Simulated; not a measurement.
# Zr (P6_3/mmc): from the first guess to the electronic structure, part 2 of 2

Task: find the zero-pressure cell of Zr (P6_3/mmc) and describe its electrons. Whether the element takes this structure at low temperature is a separate question.

DFT r²SCAN, scalar-relativistic, plane waves, PAW (the target; the first runs use scalar-relativistic PBE). Earlier steps stand in the parts before.

## (7) A single point with the electronic structure

input.yaml

```yaml
crystal:
  lattice:
    - [3.2447353413, 0.0, 0.0]
    - [-1.6223676706, 2.8100232341, 0.0]
    - [0.0, 0.0, 5.1514646926]
  atoms:
    - { symbol: Zr, position: [0.3333333333, 0.6666666667, 0.25] }
    - { symbol: Zr, position: [0.6666666667, 0.3333333333, 0.75] }
basis:
  ecutwfc: 500
  ecutrho_ratio: 4
kpoints:
  mp_grid: { grid: [16, 16, 10] }
  band_path:
    path:
      - [[0.0, 0.0, 0.0], [0.5, 0.0, 0.0], [0.33333333, 0.33333333, 0.0], [0.0, 0.0, 0.0], [0.0, 0.0, 0.5], [0.5, 0.0, 0.5], [0.33333333, 0.33333333, 0.5], [0.0, 0.0, 0.5]]
      - [[0.5, 0.0, 0.5], [0.5, 0.0, 0.0]]
      - [[0.33333333, 0.33333333, 0.5], [0.33333333, 0.33333333, 0.0]]
    npoints: 14
hamiltonian:
  xc: r2scan
scf:
  occupations: { method: gaussian, width: 0.05 }
  n_extra_bands: 13
output:
  forces: true
  stress: true
  eigenvalues: true
  populations: true
  dos: { projected: true, de: 0.02, nscf_kmesh: { grid: [24, 24, 15] } }
  bader: true
```

Launch:

```bash
dft run input.yaml --threads 1 --pin off --max-ram 2560MiB --backend cpu --events-out ev --progress --plain --runs-dir out
```

What it wrote:

```text
Warning: RAYON_NUM_THREADS=1 ignored (pool sized by the plan → 1); use --threads N
scf.n_extra_bands = 13 over 12 filled bands (N_el = 24.0): the run solves 25 bands
Engine: dft, x86_64-unknown-linux-gnu
Pseudopotentials: kind: paw
Pseudopotential: Zr, paw, valence charge 12, recommended cutoff 500 eV (meta_gga), Zr.paw
Functional definition: r2SCAN
  parameter k0 = 0.174
  parameter k1 = 0.065
  parameter a1 = 4.9479
  exchange = r2scan_x(k0 = k0, k1 = k1, a1 = a1)
  correlation = r2scan_c
Crystal: 2 atoms, lattice volume = 46.970 Å³
Basis set: ecut = 500 eV, 1177 PW (Γ), exchange–correlation on 96×96×160 points (64 copies of the dense FFT grid, shifted against one another)
Bands: 25, of which v1, the nominal top of the filled ones, is band 12 counted from 1 (11 counted from 0)
Symmetry: 24 space group operations
Space group: P63/mmc (ITA 194), of the structure as read, at distance tolerance 3.6e-5 Å
k-points: 180 of 2560
Non-local potential: Zr, projectors of the file, l = 0: 3, l = 1: 2, l = 2: 2, l = 3: 2
PAW form: soft (Blöchl's): semilocal exchange-correlation on the pseudo side does not see the compensation charge
PAW frozen core: Zr, regenerated for the run's functional (the file was generated under x = pbe(κ = 0.804, μ = 0.2195149727645171), c = pbe(β = 0.06672455060314922))
PAW one-centre angular grid: Zr, 590 points (default); XC on 160 Gauss nodes
Initial density: superposition of atomic densities (neutral atoms: chi_scale 0, normalization atom), corrected by the library's trained network
Initial wavefunctions: pseudopotential atomic-orbital guess
Functional: x = r2scan, c = r2scan; τ floored in thin density (d = 2e-4 eV/Å³)
SCF iter   1: F=—  HF=-8389.988069 eV  |F-HF|=—  |Δ(HF+E_count)|=         —  Δρ=7.38e-3  dr2=1.96e-2  dr2_τ=9.81e-3  ethr=1.77e-3  ⟨swp⟩=5.1  Hψ=19032  notcnv=0  defer=300
preconditioner: auto → Kerker (q_TF=auto, 2.439 Å⁻¹)  [metal: Δε(μ)=0.037 eV  Ē_g=8.645 eV  σ=0.050 eV  W_gap=0.40  n_scr=10 (ndim 8)  ℏωp=15.3 eV  f_vac=0.000  D(μ)=1.18/eV (n_scr^D=2)]
SCF iter   2: F=—  HF=-8390.046615 eV  |F-HF|=—  |Δ(HF+E_count)|=   5.85e-2  Δρ=4.88e-3  dr2=8.50e-3  dr2_τ=4.62e-4  ethr=8.16e-5  ⟨swp⟩=2.5  Hψ=9478  notcnv=0  defer=937
preconditioner: auto → none  [insulator: Δε(μ)=0.055 eV  Ē_g=8.602 eV  σ=0.050 eV  W_gap=0.54  n_scr=10 (ndim 8)  ℏωp=15.3 eV  f_vac=0.000  D(μ)=1.13/eV (n_scr^D=2)  ε∞_Penn≈4.2]
SCF iter   3: F=—  HF=-8390.047812 eV  |F-HF|=—  |Δ(HF+E_count)|=   1.20e-3  Δρ=4.27e-4  dr2=6.83e-5  dr2_τ=3.65e-5  ethr=3.54e-5  ⟨swp⟩=2.1  Hψ=6535  notcnv=0  defer=937
SCF iter   4: F=—  HF=-8390.047950 eV  |F-HF|=—  |Δ(HF+E_count)|=   1.38e-4  Δρ=1.11e-4  dr2=3.05e-6  dr2_τ=5.43e-7  ethr=2.84e-7  ⟨swp⟩=2.1  Hψ=5468  notcnv=0  defer=937
SCF iter   5: F=—  HF=-8390.047958 eV  |F-HF|=—  |Δ(HF+E_count)|=   7.76e-6  Δρ=3.06e-5  dr2=1.93e-7  dr2_τ=2.67e-8  ethr=1.27e-8  ⟨swp⟩=2.0  Hψ=5614  notcnv=0  defer=937
SCF iter   6: F=-8390.047958 eV  HF=-8390.047958 eV  |F-HF|=8.90e-9  |Δ(HF+E_count)|=   2.53e-7  Δρ=7.19e-6  dr2=1.80e-8  dr2_τ=6.35e-10  ethr=4.17e-10  ⟨swp⟩=8.8  Hψ=19251  notcnv=0
SCF 1 converged in 6 iterations: F = -8390.047958 eV  dr2 = 1.80e-8
NSCF: frozen V_eff on 129 k-points
NSCF: frozen V_eff on 488 k-points
SCF converged after 6 iterations
Free energy (F): -8390.047958 eV
Harris-Foulkes:  -8390.047958 eV  (|F-HF|=8.90e-9)
Internal energy: -8390.046533 eV  (E = F + TS)
E sigma→0 (E₀):  -8390.047245 eV
Entropy (-TS):   -0.001425 eV (-0.713 meV/atom)
Fermi energy:    13.926580 eV
--- Per-component energies (eV) ---
  E_band       = -216.289103
  E_kinetic    = 663.073401
  E_local      = -1257.351567  (includes V_loc(G=0)·N_el)
  E_nonlocal   = 159.900794
  E_hartree    = 387.900444
  E_xc         = -310.205533
  E_vxc        = -420.424303  (∫ρ·V_xc dr)
  E_paw        = -5942.032734  (= ΣΔE_a)
  E_vpaw       = -162.081014  (= ΣTr[D̂ρ^β])
  E_aug_tail   = 0.000017  (compensation charges beyond the density's cutoff)
  E_vtau       = 24.790603  (kinetic-family band-sum trace: ∫τ·v_τ [+ j·A + Jᵃ·Aᵃ] dr)
  E_ewald      = -2091.001871
  E_core_change = -0.329483  (= ΣΔE_core)
  E_smearing   = -0.001425  (= −TS)
  E_closure    = 0.000000  (closes the sum)
  Σ components = -8390.047958   (vs F -8390.047958, Δ=0.00e0)
--- Forces (eV/Å), atoms counted from 1 ---
  atom   1  Zr    -0.00000000     0.00000000     0.00000000
  atom   2  Zr     0.00000000    -0.00000000     0.00000000
  max |Σ_I F_I| component: 9.25e-18 eV/Å
--- Stress (GPa, compression-positive) ---
       -0.016047      -0.000000       0.000000
       -0.000000      -0.016047       0.000000
        0.000000       0.000000       0.077111
  P = ⅓ Tr σ = 0.0150 GPa (0.150 kbar)
--- Band table (eV; the first three rows and the last of 180) ---
  k-point 0: bands = ["-36.6569", "-36.4937", "-14.5073", "-13.6094", "-13.6094", "-13.4701", "-13.4656", "-13.4656", "7.9279", "10.7383", "14.8785", "14.8785", "14.9456", "15.0703", "15.6231", "15.6231", "16.2593", "16.2593", "18.5788", "18.5788", "23.5242", "24.7534", "26.5239", "27.7683", "31.2484"]
  k-point 1: bands = ["-36.6530", "-36.4977", "-14.4835", "-13.6059", "-13.6059", "-13.4974", "-13.4692", "-13.4692", "8.0157", "10.7320", "14.7886", "14.8309", "14.8309", "14.9962", "15.5540", "15.5540", "16.3940", "16.3940", "18.6106", "18.6106", "23.8177", "24.5253", "26.9930", "27.4156", "30.3302"]
  k-point 2: bands = ["-36.6416", "-36.5095", "-14.4142", "-13.5958", "-13.5958", "-13.5758", "-13.4795", "-13.4795", "8.2718", "10.6882", "14.4182", "14.7426", "14.7426", "14.7897", "15.3776", "15.3776", "16.7360", "16.7360", "18.6601", "18.6601", "24.2221", "24.6180", "26.6635", "27.9623", "29.5589"]
  k-point 179: bands = ["-36.4781", "-36.4781", "-14.2731", "-14.2731", "-14.0044", "-14.0044", "-13.6298", "-13.6298", "12.2475", "12.2475", "12.7664", "12.7664", "13.7649", "13.7649", "16.1430", "16.1430", "18.5272", "18.5272", "22.0361", "22.0361", "24.0303", "24.0303", "24.5621", "24.5621", "29.4297"]
--- Löwdin populations: 2 sites ---
  site symbol       q [e]
     0     Zr     11.9146
     1     Zr     11.9146
  spilling = 0.007118 (of n_electrons = 24.000000)
--- Bader charges: 2 sites ---
  site symbol  charge [e]  shift [e] shared [e]
     0     Zr      0.0233     0.0000     0.0000
     1     Zr      0.0233     0.0000     0.0000
  maxima off the nuclei: 2, with 0.0466 electrons
  on the straight line to a nucleus their density falls by 1.0e-5 of itself; PAW files or a low cutoff
  can make one that falls by little (a run on other files and one at a higher cutoff tell): if they did, read the shared
  charge, to which what the maxima have on the atom's side is counted
  estimated error of the sums over rays = 7.9e-4 e
```

Run time: 39 s. Hardware: 1 thread of Intel Xeon 6975P-C (Granite Rapids), shared host; peak memory 0.77 GiB.

In short: volume 23.485 Å³/atom, pressure 0.02 GPa, no gap.

Levels next to the Fermi level at the named points, in eV from the Fermi level:

| point | filled | empty |
| --- | --- | --- |
| Γ | -6.00 -3.19 | 0.95 0.95 1.02 |
| M | -2.65 -2.24 -0.41 | 0.65 0.85 1.57 |
| K | -1.52 -1.52 -1.26 | 0.32 0.32 1.97 |
| A | -4.20 -4.20 | 0.02 0.02 0.86 |
| L | -2.99 -1.08 -1.08 | 1.54 1.54 2.37 |
| H | -1.39 -0.15 -0.15 | 2.23 2.23 4.55 |

Where fewer filled levels are listed, no further ones lie within 9 eV under the Fermi level in the band file.

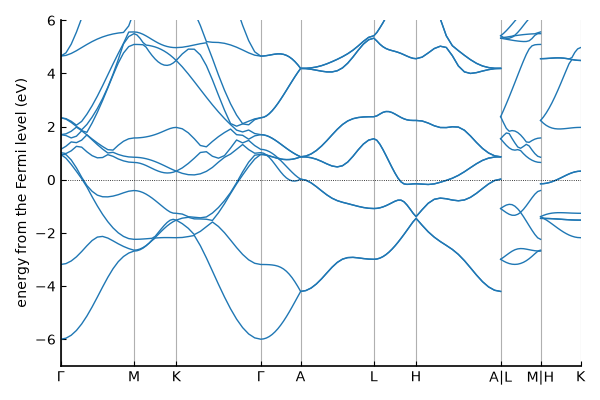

Bands along the path. Levels are joined in order of energy over 14 intervals a leg, so crossings can look like kinks. Deeper bands lie below the window.

The density of states, summed over windows 1 eV wide (Fermi level at zero):

| from | to | total | Zr 4d | Zr 5s |
| --- | --- | --- | --- | --- |
| -7 | -6 | 0.00 | 0.00 | 0.00 |
| -6 | -5 | 0.11 | 0.00 | 0.10 |
| -5 | -4 | 0.28 | 0.02 | 0.24 |
| -4 | -3 | 0.77 | 0.29 | 0.44 |
| -3 | -2 | 2.25 | 1.74 | 0.45 |
| -2 | -1 | 2.23 | 2.00 | 0.15 |
| -1 | 0 | 2.27 | 2.01 | 0.13 |
| 0 | 1 | 2.97 | 2.64 | 0.14 |
| 1 | 2 | 3.17 | 2.81 | 0.14 |
| 2 | 3 | 1.44 | 1.38 | 0.02 |
| 3 | 4 | 1.48 | 1.42 | 0.03 |
| 4 | 5 | 2.69 | 2.51 | 0.11 |
| 5 | 6 | 2.36 | 2.04 | 0.17 |

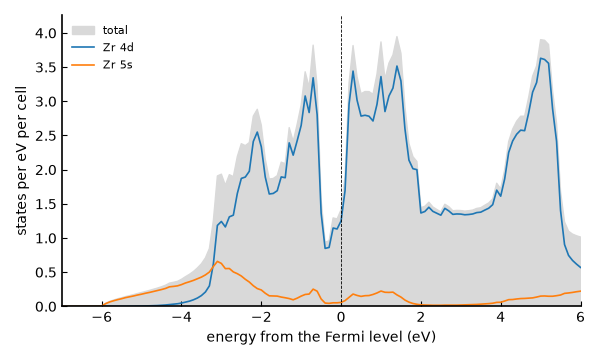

Total and projected density of states, in bins of 0.1 eV; the range shown is -7 to 6 eV.

The projection uses the shells of the potentials' files: it has no valence p orbitals on Zr, so such weight is missing from the shares.

## (8) Outcome

What follows sums up all 2 parts. Changes of volume or cell count from the first structure of part 1.

| quantity | value |
| --- | --- |
| space group | P6_3/mmc (No. 194) |
| conventional cell | a = 3.245 Å, b = 3.245 Å, c = 5.151 Å, α = 90.00°, β = 90.00°, γ = 120.00° |
| volume | 23.485 Å³/atom |
| pressure | 0.02 GPa |
| gap | none (metal) |
| states at the Fermi level | about 2.1 (mean within 0.5 eV; 1.4 at the level itself) per eV per cell |

From the first run shown, the volume went from 23.28 to 23.48 Å³/atom (+0.9 %) in 4 runs, where the pressure is zero within 0.02 GPa. Bands cross the Fermi level, so it is a metal at this level; the largest share of the states at the Fermi level is Zr 4d (94 % of the projected weight). Against the measured lattice constant a of Zr, 3.232 Å (298.15 K; a printed reference work, data compilation), the calculated 3.245 Å is off by +0.4 %. The calculation is for 0 K without zero-point motion. A measured lattice constant c of Zr is 5.147 Å (298.15 K; a printed reference work, data compilation); the calculated 5.151 Å misses it by +0.1 %.
